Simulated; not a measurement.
# Mn2Sb (P4/nmm): from the first guess to the electronic structure

Aim: bring Mn2Sb (P4/nmm) to zero pressure, then compute its bands, density of states and charges.

Program: an electronic-structure code. Level of theory: DFT PBE, scalar-relativistic, plane waves, PAW. These are calculated values, not measurements.

Spin polarisation is switched off on purpose; where the compound carries moments, volume, stiffness and gap are then not the real material's.

**The experiment to reproduce.**

Mn₂Sb crystallises in the tetragonal Cu₂Sb type, space group P4/nmm, with two inequivalent manganese sites. Compiled lattice constants for the bulk crystal are a = 4.078 Å and c = 6.557 Å [2]. Thermal expansion makes a cell at room temperature larger than the static one, by roughly a few tenths of a percent in each lattice constant.

The shortest Mn(I)–Mn(I) distance is 2.88 Å [1], which is a/√2 for this cell. The shortest Mn(I)–Mn(II) distance is 2.81 Å and the Mn(II)–Mn(II) distance is 3.94 Å [1]. These last two depend also on the free height coordinate of Mn(II), so they test the internal relaxation as well as the cell.

The compound is ferrimagnetic, with the moments on the two sites antiparallel [2]. Their compiled magnitudes are 2.13 μB on Mn(I) and 3.87 μB on Mn(II) [2], a difference of 1.74 μB per formula unit. Thermal disorder of the spins lowers ordered moments below their zero-kelvin values. Calculated site moments also depend on how the spin density is divided between atoms, so the net moment of the cell is a useful second comparison.

All these values are compiled in reference works. They suit a check of the structure and magnetic order, but not a fine test of a calculation.

Sources

[1] a printed reference work, on crystal structure and magnetism of 3d pnictides
[2] a printed reference work, on structure and magnetism of Cu2Sb-type intermetallic compounds

Compared below:

From a printed reference work, monograph, for a bulk crystal of Mn2Sb: lattice constant a 4.078 Å; lattice constant c 6.557 Å.

The runs below are set against these values where they give the same quantity.

## 1. Starting point

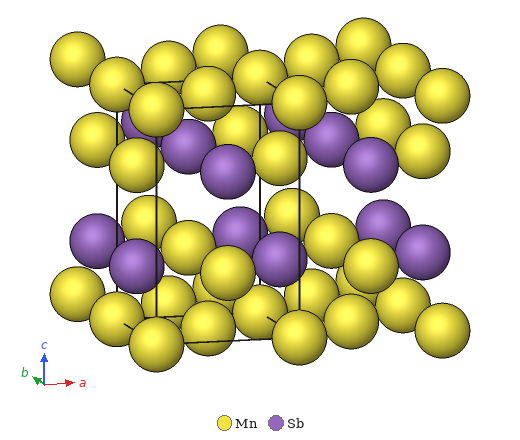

Start, viewed slightly off an axis; manganese yellow, antimony purple. 2×2×1 cells are drawn. Atoms on the faces are drawn again on the opposite ones.

As a file:

```cif
data_structure
_symmetry_space_group_name_H-M 'P4/nmm:1'
_symmetry_Int_Tables_number 129
_cell_length_a 4.0780
_cell_length_b 4.0780
_cell_length_c 6.5570
_cell_angle_alpha 90.000
_cell_angle_beta 90.000
_cell_angle_gamma 90.000
_cell_volume 109.04
loop_
_atom_site_label
_atom_site_type_symbol
_atom_site_symmetry_multiplicity
_atom_site_Wyckoff_symbol
_atom_site_fract_x
_atom_site_fract_y
_atom_site_fract_z
_atom_site_occupancy
Mn1 Mn 2 a 0.00000 0.00000 0.00000 1
Mn2 Mn 2 c 0.50000 0.00000 0.28970 1
Sb1 Sb 2 c 0.50000 0.00000 0.72070 1
```

## 2. Relaxing cell and atoms

Input file input.yaml:

```yaml
crystal:
  lattice:
    - [4.078, 0.0, 0.0]
    - [0.0, 4.078, 0.0]
    - [0.0, 0.0, 6.557]
  atoms:
    - { symbol: Mn, position: [0.0, 0.0, 0.0] }
    - { symbol: Mn, position: [0.5, 0.5, 0.0] }
    - { symbol: Mn, position: [0.5, 0.0, 0.2897] }
    - { symbol: Mn, position: [0.0, 0.5, 0.7103] }
    - { symbol: Sb, position: [0.5, 0.0, 0.7207] }
    - { symbol: Sb, position: [0.0, 0.5, 0.2793] }
basis:
  ecutwfc: 420
  ecutrho_ratio: 4
kpoints:
  mp_grid: { grid: [10, 10, 6] }
hamiltonian:
  xc: pbe
scf:
  occupations: { method: gaussian, width: 0.05 }
output:
  forces: true
  stress: true
  eigenvalues: true
relax:
  f_tol: 0.01
  max_steps: 60
  cell: { stress_tol: 0.04 }
```

Started as:

```console
$ dft run input.yaml --threads 1 --pin off --max-ram 2560MiB --backend cpu --events-out ev --progress --plain --runs-dir out
```

The program printed:

```text
Warning: RAYON_NUM_THREADS=1 ignored (pool sized by the plan → 1); use --threads N
Engine: dft, aarch64-unknown-linux-gnu
Pseudopotentials: kind: paw
Pseudopotential: Mn, paw, valence charge 15, recommended cutoff 420 eV (normal), Mn.paw
Pseudopotential: Sb, paw, valence charge 15, recommended cutoff 420 eV (normal), Sb.paw
Functional definition: PBE
  parameter kappa = 0.804
  parameter beta = 0.06672455060314922
  exchange = pbe_x(kappa = kappa, mu = beta*pi^2/3)
  correlation = pbe_c(beta = beta)
Crystal: 6 atoms, lattice volume = 109.043 Å³
Basis set: ecut = 420 eV, 2117 PW (Γ), exchange–correlation on 60×60×90 points (8 copies of the dense FFT grid, shifted against one another)
Bands: 54, of which v1, the nominal top of the filled ones, is band 45 counted from 1 (44 counted from 0)
Symmetry: 16 space group operations
Space group: P4/nmm (ITA 129), of the structure as read, at distance tolerance 4.8e-5 Å
k-points: 84 of 600
Non-local potential: Mn, projectors of the file, l = 0: 3, l = 1: 2, l = 2: 3, l = 3: 1
Non-local potential: Sb, projectors of the file, l = 0: 2, l = 1: 2, l = 2: 2, l = 3: 2
PAW form: soft (Blöchl's): semilocal exchange-correlation on the pseudo side does not see the compensation charge
PAW one-centre angular grid: Mn, 590 points (default); XC on 64 Gauss nodes
PAW one-centre angular grid: Sb, 590 points (default); XC on 64 Gauss nodes
Initial density: superposition of atomic densities (neutral atoms: chi_scale 0, normalization atom), corrected by the library's trained network
Initial wavefunctions: pseudopotential atomic-orbital guess
Functional: x = pbe(κ = 0.804, μ = 0.2195149727645171), c = pbe(β = 0.06672455060314922)
SCF iter   1: F=—  HF=-28560.669247 eV  |F-HF|=—  |Δ(HF+E_count)|=         —  Δρ=1.13e-2  dr2=1.49e-1  ethr=1.77e-3  ⟨swp⟩=6.2  Hψ=16097  notcnv=0
preconditioner: auto → Kerker (q_TF=auto, 2.642 Å⁻¹)  [metal: Δε(μ)=0.005 eV  Ē_g=3.610 eV  σ=0.050 eV  W_gap=0.06  n_scr=36 (ndim 8)  ℏωp=21.9 eV  f_vac=0.003  D(μ)=13.08/eV (n_scr^D=180)]
SCF iter   2: F=—  HF=-28560.665431 eV  |F-HF|=—  |Δ(HF+E_count)|=   3.82e-3  Δρ=5.61e-3  dr2=4.91e-2  ethr=1.65e-4  ⟨swp⟩=1.1  Hψ=5305  notcnv=0  defer=13
SCF iter   3: F=—  HF=-28560.665133 eV  |F-HF|=—  |Δ(HF+E_count)|=   2.98e-4  Δρ=1.35e-3  dr2=1.89e-3  ethr=5.46e-5  ⟨swp⟩=1.0  Hψ=4377  notcnv=0  defer=13
SCF iter   4: F=—  HF=-28560.665028 eV  |F-HF|=—  |Δ(HF+E_count)|=   1.05e-4  Δρ=4.95e-4  dr2=2.43e-4  ethr=2.10e-6  ⟨swp⟩=1.8  Hψ=5076  notcnv=0  defer=13
SCF iter   5: F=—  HF=-28560.665018 eV  |F-HF|=—  |Δ(HF+E_count)|=   9.94e-6  Δρ=1.84e-4  dr2=2.13e-5  ethr=2.70e-7  ⟨swp⟩=2.0  Hψ=5756  notcnv=0  defer=13
SCF iter   6: F=—  HF=-28560.665049 eV  |F-HF|=—  |Δ(HF+E_count)|=   3.09e-5  Δρ=1.01e-4  dr2=7.45e-6  ethr=2.37e-8  ⟨swp⟩=2.0  Hψ=7223  notcnv=0  defer=13
SCF iter   7: F=—  HF=-28560.665048 eV  |F-HF|=—  |Δ(HF+E_count)|=   8.82e-7  Δρ=3.03e-5  dr2=1.02e-6  ethr=8.28e-9  ⟨swp⟩=1.3  Hψ=4503  notcnv=0  defer=13
SCF iter   8: F=—  HF=-28560.665048 eV  |F-HF|=—  |Δ(HF+E_count)|=   1.91e-8  Δρ=1.08e-5  dr2=1.27e-7  ethr=1.13e-9  ⟨swp⟩=2.0  Hψ=6012  notcnv=0  defer=13
SCF iter   9: F=-28560.665048 eV  HF=-28560.665048 eV  |F-HF|=1.73e-8  |Δ(HF+E_count)|=   1.28e-8  Δρ=5.46e-6  dr2=3.44e-8  ethr=1.11e-10  ⟨swp⟩=8.0  Hψ=17945  notcnv=0
SCF 1 converged in 9 iterations: F = -28560.665048 eV  dr2 = 3.44e-8
relax step   1: F+E_penalty+E_count = -28560.66504788 eV  Δ(F+E_penalty+E_count) = +0.000e0 eV  max|allowed force component| = 1.080e0 eV/Å  Δτ_max = 0.0000 Å  P = -21.490 GPa  Ω = 109.043 Å³  (9 SCF iters, dr2 threshold 1.00e-7 eV, accepted)
[... from here on, the SCF cycles and remarks between the steps are left out ...]
relax step   2: F+E_penalty+E_count = -28562.30664971 eV  Δ(F+E_penalty+E_count) = -1.642e0 eV  max|allowed force component| = 7.221e-1 eV/Å  Δτ_max = 0.0614 Å  P = -7.430 GPa  Ω = 93.644 Å³  energy of the carried Pulay correction = +4.144e-3 eV  (9 SCF iters, dr2 threshold 6.00e-7 eV, accepted)
relax step   3: F+E_penalty+E_count = -28562.66342334 eV  Δ(F+E_penalty+E_count) = -3.568e-1 eV  max|allowed force component| = 8.193e-1 eV/Å  Δτ_max = 0.1503 Å  P = +7.729 GPa  Ω = 85.017 Å³  energy of the carried Pulay correction = +6.755e-3 eV  (9 SCF iters, dr2 threshold 6.00e-7 eV, accepted)
relax step   4: F+E_penalty+E_count = -28562.99115566 eV  Δ(F+E_penalty+E_count) = -3.277e-1 eV  max|allowed force component| = 8.023e-1 eV/Å  Δτ_max = 0.1352 Å  P = +5.461 GPa  Ω = 86.246 Å³  energy of the carried Pulay correction = +6.369e-3 eV  (9 SCF iters, dr2 threshold 6.00e-7 eV, accepted)
relax step   5: F+E_penalty+E_count = -28563.18611046 eV  Δ(F+E_penalty+E_count) = -1.950e-1 eV  max|allowed force component| = 3.061e-1 eV/Å  Δτ_max = 0.1969 Å  P = +2.640 GPa  Ω = 88.848 Å³  energy of the carried Pulay correction = +5.568e-3 eV  (9 SCF iters, dr2 threshold 6.00e-7 eV, accepted)
relax step   6: F+E_penalty+E_count = -28563.22384559 eV  Δ(F+E_penalty+E_count) = -3.774e-2 eV  max|allowed force component| = 5.721e-2 eV/Å  Δτ_max = 0.0386 Å  P = -0.262 GPa  Ω = 90.322 Å³  energy of the carried Pulay correction = +5.123e-3 eV  (7 SCF iters, dr2 threshold 6.00e-7 eV, accepted)
relax step   7: F+E_penalty+E_count = -28563.22637031 eV  Δ(F+E_penalty+E_count) = -2.525e-3 eV  max|allowed force component| = 2.656e-2 eV/Å  Δτ_max = 0.0122 Å  P = -0.053 GPa  Ω = 90.292 Å³  energy of the carried Pulay correction = +5.132e-3 eV  (6 SCF iters, dr2 threshold 6.00e-7 eV, accepted)
relax step   8: F+E_penalty+E_count = -28563.22646185 eV  Δ(F+E_penalty+E_count) = -9.154e-5 eV  max|allowed force component| = 4.431e-3 eV/Å  Δτ_max = 0.0029 Å  P = -0.023 GPa  Ω = 90.250 Å³  energy of the carried Pulay correction = +5.145e-3 eV  (6 SCF iters, dr2 threshold 4.41e-8 eV, accepted)
relax step   9: F+E_penalty+E_count = -28563.22089653 eV  Δ(F+E_penalty+E_count) = +5.565e-3 eV  max|allowed force component| = 4.609e-3 eV/Å  Δτ_max = 0.0000 Å  P = -0.014 GPa  Ω = 90.250 Å³  stress off target by 1.59e-2 GPa  SCF on the basis re-selected at this cell (its energy is not comparable with the rows above)  (7 SCF iters)
basis re-selected at this cell: Δ(F+E_penalty+E_count) = +5.565e-3 eV, ΔP = +0.009 GPa vs the last step (what re-selecting the basis moved, of the pressure what is left beyond the Pulay correction that the steps carried, after the strain that the cell walked since its last selection, with what the two solves' SCF thresholds leave and, on support functions, any second-order correction that the steps lacked; it is no measure of the basis error at this ecutwfc). The dense FFT grid was sized anew with the basis: this SCF ran on 27×27×40 points, the steps before it on 30×30×45, so part of this shift can come from that change (see relax.cell in the input reference). This SCF's stress stands 1.59e-2 GPa from its target on what of the cell is left free (relax.cell.stress_tol is 4.00e-2 GPa) and its largest allowed force component is 4.61e-3 eV/Å (relax.f_tol is 1.00e-2 eV/Å): within both
SCF converged after 7 iterations
Free energy (F): -28563.220897 eV
Harris-Foulkes:  -28563.220897 eV  (|F-HF|=3.64e-12)
Internal energy: -28563.210701 eV  (E = F + TS)
E sigma→0 (E₀):  -28563.215799 eV
Entropy (-TS):   -0.010195 eV (-1.699 meV/atom)
Fermi energy:    17.172755 eV
--- Per-component energies (eV) ---
  E_band       = -964.644050
  E_kinetic    = 1657.061640
  E_local      = -10932.608683  (includes V_loc(G=0)·N_el)
  E_nonlocal   = 1685.783029
  E_hartree    = 4798.664735
  E_xc         = -739.773445
  E_vxc        = -786.040286  (∫ρ·V_xc dr)
  E_paw        = -14350.863186  (= ΣΔE_a)
  E_vpaw       = -2186.168835  (= ΣTr[D̂ρ^β])
  E_aug_tail   = -0.000042  (compensation charges beyond the density's cutoff)
  E_ewald      = -10681.474749
  E_smearing   = -0.010195  (= −TS)
  E_closure    = -0.000000  (closes the sum)
  Σ components = -28563.220897   (vs F -28563.220897, Δ=0.00e0)
--- Forces (eV/Å), atoms counted from 1 ---
  atom   1  Mn     0.00000000     0.00000000     0.00000000
  atom   2  Mn     0.00000000     0.00000000     0.00000000
  atom   3  Mn     0.00000000     0.00000000    -0.00460850
  atom   4  Mn     0.00000000     0.00000000     0.00460850
  atom   5  Sb     0.00000000     0.00000000     0.00210171
  atom   6  Sb     0.00000000     0.00000000    -0.00210171
  max |Σ_I F_I| component: 2.78e-17 eV/Å
--- Stress (GPa, compression-positive) ---
       -0.015928       0.000000       0.000000
        0.000000      -0.015928       0.000000
        0.000000       0.000000      -0.009436
  P = ⅓ Tr σ = -0.0138 GPa (-0.138 kbar)
--- Band table (eV; the first three rows and the last of 84) ---
  k-point 0: bands = ["-62.3248", "-62.2372", "-62.1323", "-62.0723", "-31.3782", "-31.3782", "-31.2171", "-31.2171", "-31.0178", "-30.8853", "-30.8136", "-30.8136", "-30.7970", "-30.7814", "-30.7814", "-30.6895", "-12.1537", "-12.1512", "-12.1336", "-12.1336", "-12.1307", "-12.1272", "-12.1190", "-12.1039", "-12.0996", "-12.0996", "4.6065", "7.3931", "10.7390", "13.4279", "13.4971", "14.0216", "14.1059", "14.1427", "14.1427", "14.4732", "14.4732", "15.0219", "15.5113", "15.5113", "15.9705", "16.0602", "16.2838", "16.2838", "16.8904", "16.8904", "17.3082", "17.3518", "17.4431", "17.6860", "17.8289", "18.0834", "20.4237", "20.6227"]
[... 3 lines left out ...]
--- Relaxed structure (8 steps of the walk, 8 accepted, 1 SCFs on fresh bases) ---
  F+E_penalty+E_count = -28563.22089653 eV   max|allowed force component| = 4.609e-3 eV/Å   (the final SCF, on the basis selected at the relaxed cell)
  cell:  # Å, volume = 90.2501 Å³
    - [3.909499595842563, -1.3151576592291448e-33, 0.0]
    - [-1.3151576592291448e-33, 3.909499595842563, 0.0]
    - [0.0, 0.0, 5.9047999435566325]
  atoms:
    - { symbol: Mn, position: [-2.21378043509445e-36, 2.306021286556719e-37, -7.054947795137235e-19] }
    - { symbol: Mn, position: [0.5, 0.5, -7.054947795137235e-19] }
    - { symbol: Mn, position: [0.5, -3.090068523986038e-36, 0.21302283191673982] }
    - { symbol: Mn, position: [1.0330975363774075e-35, 0.5, 0.78697716808326] }
    - { symbol: Sb, position: [0.5, 1.7986966035142173e-36, 0.6717623223995743] }
    - { symbol: Sb, position: [-6.641341305283369e-36, 0.5, 0.32823767760042577] }
```

It took 10 min on 1 thread of Arm Neoverse N1, shared host; peak memory 0.65 GiB.

Step by step:

| step | energy from step 1 (meV/atom) | largest force component (eV/Å) | pressure (GPa) | volume (Å³/atom) |
| --- | --- | --- | --- | --- |
| 1 | 0.0 | 1.080 | -21.49 | 18.174 |
| 2 | -273.6 | 0.722 | -7.43 | 15.607 |
| 3 | -333.1 | 0.819 | 7.73 | 14.169 |
| 4 | -387.7 | 0.802 | 5.46 | 14.374 |
| 5 | -420.2 | 0.306 | 2.64 | 14.808 |
| 6 | -426.5 | 0.057 | -0.26 | 15.054 |
| 7 | -426.9 | 0.027 | -0.05 | 15.049 |
| 8 | -426.9 | 0.004 | -0.02 | 15.042 |
| 9 | -426.0 | 0.005 | -0.01 | 15.042 |

Step 1 is the start. Step 9 repeats the geometry before it on a plane-wave basis chosen anew for the final cell, which shifts the energy by +0.9 meV/atom.

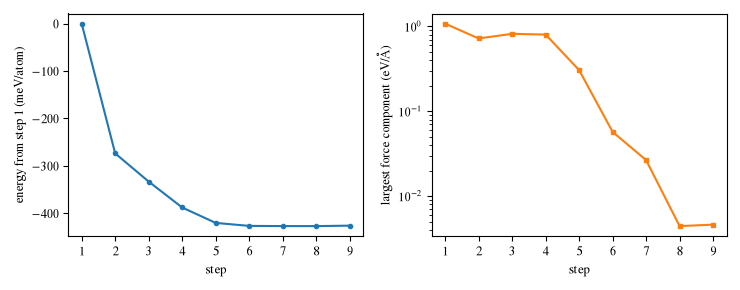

Energy (left) and largest force (right) by step.

Result: volume 15.042 Å³/atom, pressure -0.01 GPa, a metal on this mesh.

## 3. Full relaxation once more, on the mesh of the new cell

Input file input.yaml:

```yaml
crystal:
  lattice:
    - [3.9094995958, 0.0, 0.0]
    - [0.0, 3.9094995958, 0.0]
    - [0.0, 0.0, 5.9047999436]
  atoms:
    - { symbol: Mn, position: [0.0, 0.0, 0.0] }
    - { symbol: Mn, position: [0.5, 0.5, 0.0] }
    - { symbol: Mn, position: [0.5, 0.0, 0.2130228319] }
    - { symbol: Mn, position: [0.0, 0.5, 0.7869771681] }
    - { symbol: Sb, position: [0.5, 0.0, 0.6717623224] }
    - { symbol: Sb, position: [0.0, 0.5, 0.3282376776] }
basis:
  ecutwfc: 420
  ecutrho_ratio: 4
kpoints:
  mp_grid: { grid: [10, 10, 8] }
hamiltonian:
  xc: pbe
scf:
  occupations: { method: gaussian, width: 0.05 }
output:
  forces: true
  stress: true
  eigenvalues: true
relax:
  f_tol: 0.01
  max_steps: 30
  cell: { stress_tol: 0.04 }
```

Started as:

```console
$ dft run input.yaml --threads 1 --pin off --max-ram 2560MiB --backend cpu --events-out ev --progress --plain --runs-dir out
```

The program printed, shortened:

```text
Warning: RAYON_NUM_THREADS=1 ignored (pool sized by the plan → 1); use --threads N
[...]
Pseudopotentials: kind: paw
Pseudopotential: Mn, paw, valence charge 15, recommended cutoff 420 eV (normal), Mn.paw
Pseudopotential: Sb, paw, valence charge 15, recommended cutoff 420 eV (normal), Sb.paw
Functional definition: PBE
[...]
Crystal: 6 atoms, lattice volume = 90.250 Å³
Basis set: ecut = 420 eV, 1771 PW (Γ), exchange–correlation on 54×54×80 points (8 copies of the dense FFT grid, shifted against one another)
Bands: 54, of which v1, the nominal top of the filled ones, is band 45 counted from 1 (44 counted from 0)
Symmetry: 16 space group operations
Space group: P4/nmm (ITA 129), of the structure as read, at distance tolerance 4.5e-5 Å
k-points: 105 of 800
[...]
SCF iter   1: F=—  HF=-28563.292081 eV  |F-HF|=—  |Δ(HF+E_count)|=         —  Δρ=3.66e-2  dr2=1.17e0  ethr=1.77e-3  ⟨swp⟩=6.1  Hψ=20095  notcnv=0
[...]
        0.000000      -0.000303       0.000000
        0.000000       0.000000       0.007642
  P = ⅓ Tr σ = 0.0023 GPa (0.023 kbar)
--- Band table (eV; the first three rows and the last of 105) ---
[...]
--- Relaxed structure (4 steps of the walk, 4 accepted, 1 SCFs on fresh bases) ---
  F+E_penalty+E_count = -28563.21998757 eV   max|allowed force component| = 1.899e-3 eV/Å   (the final SCF, on the basis selected at the relaxed cell)
  cell:  # Å, volume = 90.2779 Å³
    - [3.906318405463764, -4.721047226635858e-35, 0.0]
    - [-4.721047226635858e-35, 3.906318405463764, 0.0]
    - [0.0, 0.0, 5.916242277105663]
  atoms:
    - { symbol: Mn, position: [-1.4548729812606305e-35, -1.0363314016419757e-36, -1.1475856324952973e-20] }
    - { symbol: Mn, position: [0.5, 0.5, -1.1475856324952973e-20] }
    - { symbol: Mn, position: [0.5, -1.024304344756383e-36, 0.2126001343093187] }
    - { symbol: Mn, position: [-6.707088723199325e-36, 0.5, 0.7873998656906812] }
    - { symbol: Sb, position: [0.5, 5.151589365995878e-37, 0.671384823831643] }
    - { symbol: Sb, position: [2.1893252550742085e-35, 0.5, 0.32861517616835684] }
```

Run time: 5 min. Hardware: 1 thread of Arm Neoverse N1, shared host; peak memory 0.63 GiB.

Relaxation path:

| step | energy from step 1 (meV/atom) | largest force component (eV/Å) | pressure (GPa) | volume (Å³/atom) |
| --- | --- | --- | --- | --- |
| 1 | 0.0 | 0.030 | 0.01 | 15.042 |
| 2 | 0.0 | 0.008 | -0.11 | 15.056 |
| 3 | 0.0 | 0.006 | 0.05 | 15.042 |
| 4 | 0.0 | 0.002 | 0.00 | 15.046 |
| 5 | 0.0 | 0.002 | 0.00 | 15.046 |

Step 1 is the start. Step 5 repeats the geometry before it on a plane-wave basis chosen anew for the final cell, which leaves the energy as it was.

In short: volume 15.046 Å³/atom, pressure 0.00 GPa, a metal on this mesh.

## 4. The cell, before and after

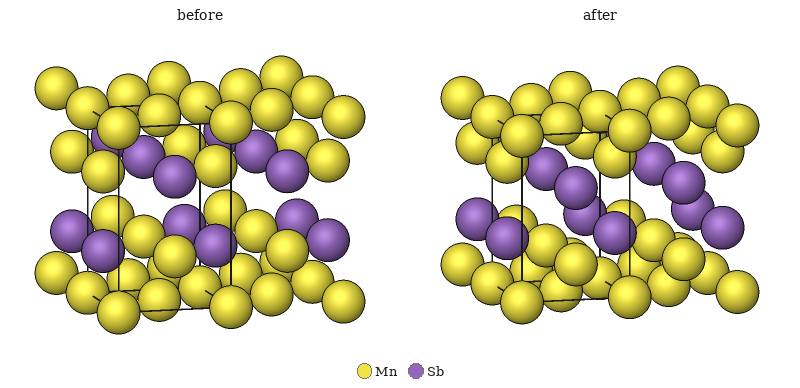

The structure before (left) and after (right), at one scale.

The cell before and after:

| cell as typed | before | after | change |
| --- | --- | --- | --- |
| a (Å) | 4.078 | 3.906 | -4.2 % |
| b (Å) | 4.078 | 3.906 | -4.2 % |
| c (Å) | 6.557 | 5.916 | -9.8 % |
| volume (Å³/atom) | 18.174 | 15.046 | -17.2 % |
| shortest distance (Å) | 2.741 | 2.323 | -15.2 % |
| space group | P4/nmm | P4/nmm | same |

[end of part 1 of 2]
